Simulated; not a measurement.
# GaN: the cost of one run

Computed with an electronic-structure code (DFT LDA, scalar-relativistic, plane waves, PAW, unless a step's input says otherwise).

3 further runs of the same task are left out: 3 set aside as unsound or not needed.

### Step 1. The structure to begin with

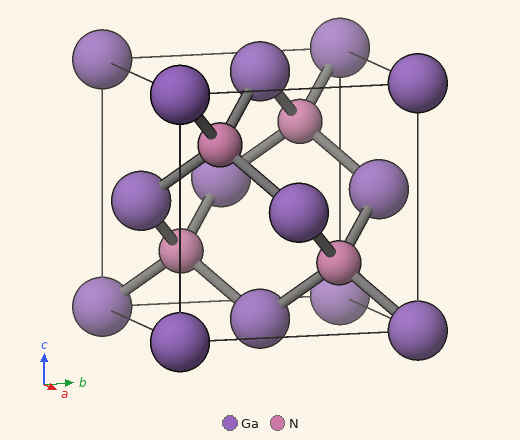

The starting structure, seen slightly off an axis (gallium purple, nitrogen pink). Atoms on the faces are drawn again on the opposite ones. The cell drawn here is the conventional one.

As a file:

```cif
data_structure
_symmetry_space_group_name_H-M 'P 1'
_symmetry_Int_Tables_number 1
_cell_length_a 3.1504
_cell_length_b 3.1504
_cell_length_c 3.1504
_cell_angle_alpha 60.000
_cell_angle_beta 60.000
_cell_angle_gamma 60.000
_cell_volume 22.11
loop_
_atom_site_label
_atom_site_type_symbol
_atom_site_fract_x
_atom_site_fract_y
_atom_site_fract_z
_atom_site_occupancy
Ga1 Ga 0.00000 0.00000 0.00000 1
N1 N 0.75000 0.75000 0.75000 1
```

It goes back to an entry of the Materials Project.

It is the result of an earlier relaxation at this level (volume 11.06 Å³/atom; gap on the mesh: 1.96 eV).

### Step 2. Linear response at Γ

Input file input.yaml:

```yaml
crystal:
  lattice:
    - [0.0, 2.2313983485, 2.2313983485]
    - [2.2313983485, 0.0, 2.2313983485]
    - [2.2313983485, 2.2313983485, 0.0]
  atoms:
    - { symbol: Ga, position: [0.0, 0.0, 0.0] }
    - { symbol: "N", position: [0.75, 0.75, 0.75] }
basis:
  ecutwfc: 420
kpoints:
  mp_grid: { grid: [10, 10, 10] }
hamiltonian:
  xc: lda
scf:
  occupations: { method: fixed }
output:
  eigenvalues: true
phonons:
  method: dfpt
  dielectric: true
  rigid_motions: translations
  eigenvectors: true
```

Launch:

```
dft run input.yaml --threads 1 --pin off --max-ram 3072MiB --backend cpu --events-out ev --progress --plain --runs-dir out
```

What time and memory should one allow on 1 thread of AMD EPYC (Zen 3), shared host?

About 64 s, with a peak of 0.55 GiB.
